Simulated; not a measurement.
# ZnSe (F-43m): from the first guess to the electronic structure, part 1 of 2

What volume does ZnSe (F-43m) take, and is it a metal or an insulator at this level? The pressure is brought towards zero step by step, and the electronic structure follows.

Computed with an electronic-structure code (DFT PBE, scalar-relativistic, plane waves, PAW, unless a step's input says otherwise).

2 further runs of the same task are left out: 2 that didn't finish. Runs told in other sessions of the task aren't counted.

**Measured values to compare with.**

A printed reference work, data compilation reports, for a bulk crystal of ZnSe at 300 K: lattice constant a 5.6685 ± 0.0004 Å.

From “Alloy Disordering Effects on the Thermal Conductivity and Energy Gap Temperature Dependence of Cd1−xZnxSe Ternary Crystals Grown by the Bridgman Method”, 2023, pmc:10253836, for a bulk crystal of ZnSe at 300 K: band gap 2.695 ± 0.003 eV (an exciton energy, a little under the gap).

How close the calculation comes is told below.

## Step 1: Starting point

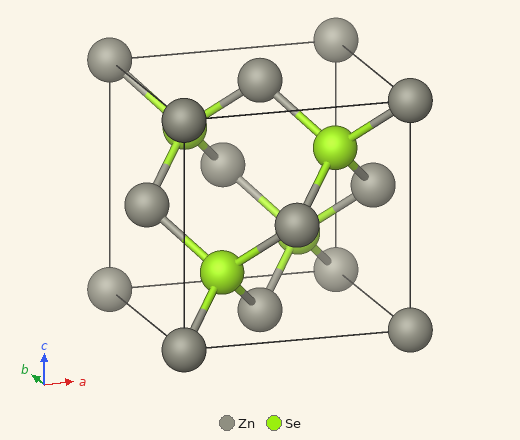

Start, viewed slightly off an axis; zinc grey, selenium green. Atoms on the faces are drawn again on the opposite ones. The cell drawn here is the conventional one.

Structure file:

```cif
data_structure
_symmetry_space_group_name_H-M 'P 1'
_symmetry_Int_Tables_number 1
_cell_length_a 4.0209
_cell_length_b 4.0209
_cell_length_c 4.0209
_cell_angle_alpha 60.000
_cell_angle_beta 60.000
_cell_angle_gamma 60.000
_cell_volume 45.97
loop_
_atom_site_label
_atom_site_type_symbol
_atom_site_fract_x
_atom_site_fract_y
_atom_site_fract_z
_atom_site_occupancy
Zn1 Zn 0.00000 0.00000 0.00000 1
Se1 Se 0.75000 0.75000 0.75000 1
```

## Step 2: At the starting volume

File input.yaml:

```yaml
crystal:
  lattice:
    - [0.0, 2.8432146871, 2.8432146871]
    - [2.8432146871, 0.0, 2.8432146871]
    - [2.8432146871, 2.8432146871, 0.0]
  atoms:
    - { symbol: Zn, position: [0.0, 0.0, 0.0] }
    - { symbol: Se, position: [0.75, 0.75, 0.75] }
basis:
  ecutwfc: 420
  ecutrho_ratio: 4
kpoints:
  mp_grid: { grid: [10, 10, 10] }
hamiltonian:
  xc: pbe
scf:
  occupations: { method: gaussian, width: 0.05 }
output:
  forces: true
  stress: true
  eigenvalues: true
```

Run with:

```bash
$ dft run input.yaml --threads 4 --pin off --max-ram 7168MiB --backend cpu --events-out ev --progress --plain --runs-dir out
```

The log of the run, cut to the lines that bear on the results:

```text
Warning: RAYON_NUM_THREADS=4 ignored (pool sized by the plan → 4); use --threads N
[...]
Pseudopotentials: kind: paw
Pseudopotential: Zn, paw, valence charge 12, recommended cutoff 420 eV (normal), Zn.paw
Pseudopotential: Se, paw, valence charge 16, recommended cutoff 420 eV (normal), Se.paw
Functional definition: PBE
[...]
Crystal: 2 atoms, lattice volume = 45.968 Å³
Basis set: ecut = 420 eV, 893 PW (Γ), exchange–correlation on 54×54×54 points (8 copies of the dense FFT grid, shifted against one another)
Bands: 18, of which v1, the nominal top of the filled ones, is band 14 counted from 1 (13 counted from 0)
Symmetry: 24 space group operations
Space group: F-43m (ITA 216), of the structure as read, at distance tolerance 3.6e-5 Å
k-points: 47 of 1000 (time reversal used)
[...]
SCF iter   1: F=—  HF=-8789.532081 eV  |F-HF|=—  |Δ(HF+E_count)|=         —  Δρ=8.27e-4  dr2=4.74e-4  ethr=1.77e-3  ⟨swp⟩=5.8  Hψ=4225  notcnv=0
[...]
SCF iter   6: F=-8789.531944 eV  HF=-8789.531944 eV  |F-HF|=9.18e-9  |Δ(HF+E_count)|=   1.03e-8  Δρ=4.23e-6  dr2=6.20e-9  ethr=3.57e-10  ⟨swp⟩=5.6  Hψ=3900  notcnv=0
[...]
SCF converged after 6 iterations
Free energy (F): -8789.531944 eV
[...]
E sigma→0 (E₀):  -8789.531944 eV
Fermi energy:    7.267591 eV
[...]
--- Forces (eV/Å), atoms counted from 1 ---
  atom   1  Zn    -0.00000000     0.00000000     0.00000000
  atom   2  Se     0.00000000     0.00000000    -0.00000000
[...]
--- Stress (GPa, compression-positive) ---
        1.460382      -0.000000      -0.000000
       -0.000000       1.460382       0.000000
       -0.000000       0.000000       1.460382
  P = ⅓ Tr σ = 1.4604 GPa (14.604 kbar)
--- Band table (eV; the first three rows and the last of 47) ---
  k-point 0: bands = ["-40.1882", "-40.1882", "-40.1882", "-40.1840", "-40.1840", "-6.5567", "0.1393", "0.1393", "0.1393", "0.5016", "0.5016", "6.6422", "6.6422", "6.6422", "7.8908", "12.4562", "12.4562", "12.4562"]
[...]
```

Run time: 1 s. Hardware: 4 threads of Arm Neoverse V2, shared host; peak memory 0.36 GiB.

Result: volume 22.984 Å³/atom, pressure 1.46 GPa, mesh gap 1.25 eV.

## Step 3: Next volume: 23.208 Å³/atom

Changes to input.yaml since step 2:

```diff
@@ -2,5 +2,5 @@
   lattice:
-    - [0.0, 2.8432146871, 2.8432146871]
-    - [2.8432146871, 0.0, 2.8432146871]
-    - [2.8432146871, 2.8432146871, 0.0]
+    - [0.0, 2.8524119708, 2.8524119708]
+    - [2.8524119708, 0.0, 2.8524119708]
+    - [2.8524119708, 2.8524119708, 0.0]
   atoms:
```

Run with:

```bash
$ dft run input.yaml --threads 4 --pin off --max-ram 7168MiB --backend cpu --events-out ev --progress --plain --runs-dir out
```

The log of the run, cut to the lines that bear on the results:

```text
Warning: RAYON_NUM_THREADS=4 ignored (pool sized by the plan → 4); use --threads N
[...]
Pseudopotentials: kind: paw
Pseudopotential: Zn, paw, valence charge 12, recommended cutoff 420 eV (normal), Zn.paw
Pseudopotential: Se, paw, valence charge 16, recommended cutoff 420 eV (normal), Se.paw
Functional definition: PBE
[...]
Crystal: 2 atoms, lattice volume = 46.416 Å³
Basis set: ecut = 420 eV, 893 PW (Γ), exchange–correlation on 54×54×54 points (8 copies of the dense FFT grid, shifted against one another)
Bands: 18, of which v1, the nominal top of the filled ones, is band 14 counted from 1 (13 counted from 0)
Symmetry: 24 space group operations
Space group: F-43m (ITA 216), of the structure as read, at distance tolerance 3.6e-5 Å
k-points: 47 of 1000 (time reversal used)
[...]
SCF iter   1: F=—  HF=-8789.535382 eV  |F-HF|=—  |Δ(HF+E_count)|=         —  Δρ=8.25e-4  dr2=4.91e-4  ethr=1.77e-3  ⟨swp⟩=5.8  Hψ=4223  notcnv=0
[...]
SCF iter   6: F=-8789.535175 eV  HF=-8789.535175 eV  |F-HF|=5.57e-9  |Δ(HF+E_count)|=   5.08e-8  Δρ=4.12e-6  dr2=6.66e-9  ethr=3.57e-10  ⟨swp⟩=5.6  Hψ=3930  notcnv=0
[...]
SCF converged after 6 iterations
Free energy (F): -8789.535175 eV
[...]
E sigma→0 (E₀):  -8789.535175 eV
Fermi energy:    7.117749 eV
[...]
--- Forces (eV/Å), atoms counted from 1 ---
  atom   1  Zn    -0.00000000    -0.00000000    -0.00000000
  atom   2  Se     0.00000000    -0.00000000     0.00000000
[...]
--- Stress (GPa, compression-positive) ---
        0.860964      -0.000000      -0.000000
        0.000000       0.860964       0.000000
       -0.000000       0.000000       0.860964
  P = ⅓ Tr σ = 0.8610 GPa (8.610 kbar)
--- Band table (eV; the first three rows and the last of 47) ---
  k-point 0: bands = ["-40.2994", "-40.2994", "-40.2994", "-40.2953", "-40.2953", "-6.6266", "0.0418", "0.0418", "0.0418", "0.3954", "0.3954", "6.5115", "6.5115", "6.5115", "7.7218", "12.3280", "12.3280", "12.3280"]
[...]
```

Run time: 1 s. Hardware: 4 threads of Arm Neoverse V2, shared host; peak memory 0.36 GiB.

In short: volume 23.208 Å³/atom, pressure 0.86 GPa, gap on the mesh 1.21 eV.

## Step 4: Stepping to 23.552 Å³/atom

Changes to input.yaml since step 3:

```diff
@@ -2,5 +2,5 @@
   lattice:
-    - [0.0, 2.8524119708, 2.8524119708]
-    - [2.8524119708, 0.0, 2.8524119708]
-    - [2.8524119708, 2.8524119708, 0.0]
+    - [0.0, 2.8664229066, 2.8664229066]
+    - [2.8664229066, 0.0, 2.8664229066]
+    - [2.8664229066, 2.8664229066, 0.0]
   atoms:
```

Run with:

```bash
$ dft run input.yaml --threads 4 --pin off --max-ram 7168MiB --backend cpu --events-out ev --progress --plain --runs-dir out
```

The log of the run:

```text
Warning: RAYON_NUM_THREADS=4 ignored (pool sized by the plan → 4); use --threads N
Engine: dft, aarch64-unknown-linux-gnu
Pseudopotentials: kind: paw
Pseudopotential: Zn, paw, valence charge 12, recommended cutoff 420 eV (normal), Zn.paw
Pseudopotential: Se, paw, valence charge 16, recommended cutoff 420 eV (normal), Se.paw
Functional definition: PBE
  parameter kappa = 0.804
  parameter beta = 0.06672455060314922
  exchange = pbe_x(kappa = kappa, mu = beta*pi^2/3)
  correlation = pbe_c(beta = beta)
Crystal: 2 atoms, lattice volume = 47.103 Å³
Basis set: ecut = 420 eV, 941 PW (Γ), exchange–correlation on 60×60×60 points (8 copies of the dense FFT grid, shifted against one another)
Bands: 18, of which v1, the nominal top of the filled ones, is band 14 counted from 1 (13 counted from 0)
Symmetry: 24 space group operations
Space group: F-43m (ITA 216), of the structure as read, at distance tolerance 3.6e-5 Å
k-points: 47 of 1000 (time reversal used)
Non-local potential: Zn, projectors of the file, l = 0: 2, l = 1: 2, l = 2: 3, l = 3: 1
Non-local potential: Se, projectors of the file, l = 0: 2, l = 1: 2, l = 2: 3, l = 3: 1
PAW form: soft (Blöchl's): semilocal exchange-correlation on the pseudo side does not see the compensation charge
PAW one-centre angular grid: Zn, 590 points (default); XC on 64 Gauss nodes
PAW one-centre angular grid: Se, 590 points (default); XC on 64 Gauss nodes
Initial density: superposition of atomic densities (neutral atoms: chi_scale 0, normalization atom), corrected by the library's trained network
Initial wavefunctions: pseudopotential atomic-orbital guess
Functional: x = pbe(κ = 0.804, μ = 0.2195149727645171), c = pbe(β = 0.06672455060314922)
SCF iter   1: F=—  HF=-8789.537232 eV  |F-HF|=—  |Δ(HF+E_count)|=         —  Δρ=8.19e-4  dr2=5.33e-4  ethr=1.77e-3  ⟨swp⟩=5.9  Hψ=4212  notcnv=0
preconditioner: auto → none  [insulator: Δε(μ)=1.145 eV  Ē_g=11.750 eV  σ=0.050 eV  W_gap=1.00  n_scr=14 (ndim 8)  ℏωp=23.0 eV  f_vac=0.132  D(μ)=0.00/eV (n_scr^D=0)  ε∞_Penn≈4.8]
SCF iter   2: F=—  HF=-8789.536985 eV  |F-HF|=—  |Δ(HF+E_count)|=   2.48e-4  Δρ=4.26e-4  dr2=4.46e-5  ethr=1.91e-6  ⟨swp⟩=2.1  Hψ=1500  notcnv=0
SCF iter   3: F=—  HF=-8789.537004 eV  |F-HF|=—  |Δ(HF+E_count)|=   1.87e-5  Δρ=1.89e-4  dr2=1.16e-5  ethr=1.59e-7  ⟨swp⟩=2.0  Hψ=1222  notcnv=0
SCF iter   4: F=—  HF=-8789.537007 eV  |F-HF|=—  |Δ(HF+E_count)|=   2.83e-6  Δρ=7.97e-5  dr2=1.36e-6  ethr=4.14e-8  ⟨swp⟩=2.0  Hψ=1222  notcnv=0
iter 5 did not close the SCF: its close was put off for the readings that it lacked (scf_convergence_deferred on its scf_iter line)
SCF iter   5: F=-8789.537012 eV  HF=-8789.537012 eV  |F-HF|=1.08e-7  |Δ(HF+E_count)|=   5.17e-6  Δρ=9.35e-6  dr2=2.81e-8  ethr=4.87e-9  ⟨swp⟩=2.0  Hψ=1269  notcnv=0
SCF iter   6: F=-8789.537012 eV  HF=-8789.537012 eV  |F-HF|=3.94e-9  |Δ(HF+E_count)|=   1.24e-7  Δρ=2.57e-6  dr2=1.88e-9  ethr=1.00e-10  ⟨swp⟩=2.5  Hψ=3029  notcnv=0
SCF 1 converged in 6 iterations: F = -8789.537012 eV  dr2 = 1.88e-9
SCF converged after 6 iterations
Free energy (F): -8789.537012 eV
Harris-Foulkes:  -8789.537012 eV  (|F-HF|=3.94e-9)
Internal energy: -8789.537012 eV  (E = F + TS)
E sigma→0 (E₀):  -8789.537012 eV
Fermi energy:    6.893360 eV
--- Per-component energies (eV) ---
  E_band       = -391.776289
  E_kinetic    = 249.330332
  E_local      = -4442.320411  (includes V_loc(G=0)·N_el)
  E_nonlocal   = 18.691072
  E_hartree    = 2055.534370
  E_xc         = -241.027777
  E_vxc        = -149.652913  (∫ρ·V_xc dr)
  E_paw        = -3739.768009  (= ΣΔE_a)
  E_vpaw       = -178.890480  (= ΣTr[D̂ρ^β])
  E_aug_tail   = -0.000934  (compensation charges beyond the density's cutoff)
  E_ewald      = -2689.975655
  E_smearing   = -0.000000  (= −TS)
  E_closure    = -0.000000  (closes the sum)
  Σ components = -8789.537012   (vs F -8789.537012, Δ=0.00e0)
--- Forces (eV/Å), atoms counted from 1 ---
  atom   1  Zn    -0.00000000     0.00000000     0.00000000
  atom   2  Se     0.00000000    -0.00000000    -0.00000000
  max |Σ_I F_I| component: 1.85e-16 eV/Å
--- Stress (GPa, compression-positive) ---
       -0.000344       0.000000      -0.000000
       -0.000000      -0.000344       0.000000
       -0.000000       0.000000      -0.000344
  P = ⅓ Tr σ = -0.0003 GPa (-0.003 kbar)
--- Band table (eV; the first three rows and the last of 47) ---
  k-point 0: bands = ["-40.4665", "-40.4665", "-40.4665", "-40.4627", "-40.4627", "-6.7318", "-0.1051", "-0.1051", "-0.1051", "0.2354", "0.2354", "6.3158", "6.3158", "6.3158", "7.4685", "12.1355", "12.1355", "12.1355"]
  k-point 1: bands = ["-40.4665", "-40.4665", "-40.4665", "-40.4627", "-40.4627", "-6.6709", "-0.1001", "-0.0955", "-0.0955", "0.2345", "0.2345", "5.3574", "6.2218", "6.2218", "8.2443", "12.0463", "12.2984", "12.2984"]
  k-point 2: bands = ["-40.4665", "-40.4664", "-40.4664", "-40.4626", "-40.4626", "-6.5038", "-0.0718", "-0.0717", "-0.0717", "0.2342", "0.2342", "4.0053", "5.9956", "5.9956", "8.8894", "12.3415", "12.6274", "12.6274"]
  k-point 46: bands = ["-40.4665", "-40.4663", "-40.4662", "-40.4627", "-40.4626", "-5.7486", "0.0045", "0.0879", "0.1803", "0.2348", "0.4990", "1.7884", "3.7448", "3.8500", "11.3110", "11.4169", "13.7986", "14.3747"]
```

Run time: 1 s. Hardware: 4 threads of Arm Neoverse V2, shared host; peak memory 0.37 GiB.

In short: volume 23.552 Å³/atom, pressure 0.00 GPa, gap on the mesh 1.15 eV.

## Step 5: The way to zero pressure

```csv
step,level,mesh,relaxed,volume (Å³/atom),pressure (GPa)
2,PBE,10×10×10,nothing,22.984,1.46
3,PBE,10×10×10,nothing,23.208,0.86
4,PBE,10×10×10,nothing,23.552,0.00
```

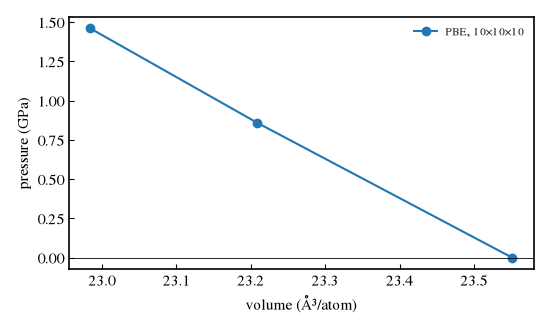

Pressure against volume, run by run.

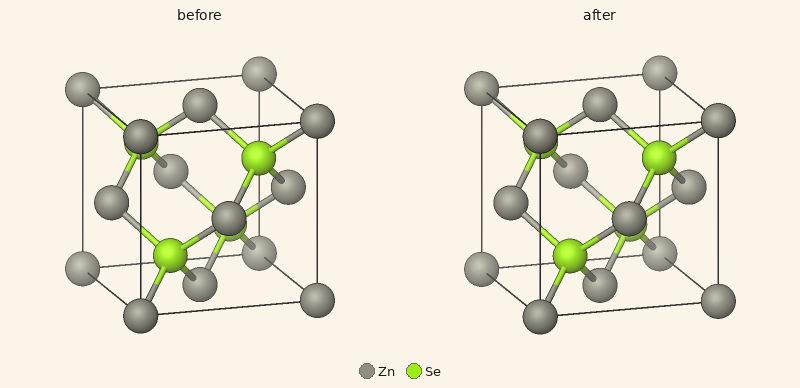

The structure before (left) and after (right), at one scale. Drawn in the start's conventional cell.

How the cell compares, before and after:

| cell as typed | before | after | change |
| --- | --- | --- | --- |
| a (Å) | 4.021 | 4.054 | +0.8 % |
| b (Å) | 4.021 | 4.054 | +0.8 % |
| c (Å) | 4.021 | 4.054 | +0.8 % |
| volume (Å³/atom) | 22.984 | 23.552 | +2.5 % |
| shortest distance (Å) | 2.462 | 2.482 | +0.8 % |
| space group | F-43m | F-43m | same |

(Continued in part 2 of 2.)
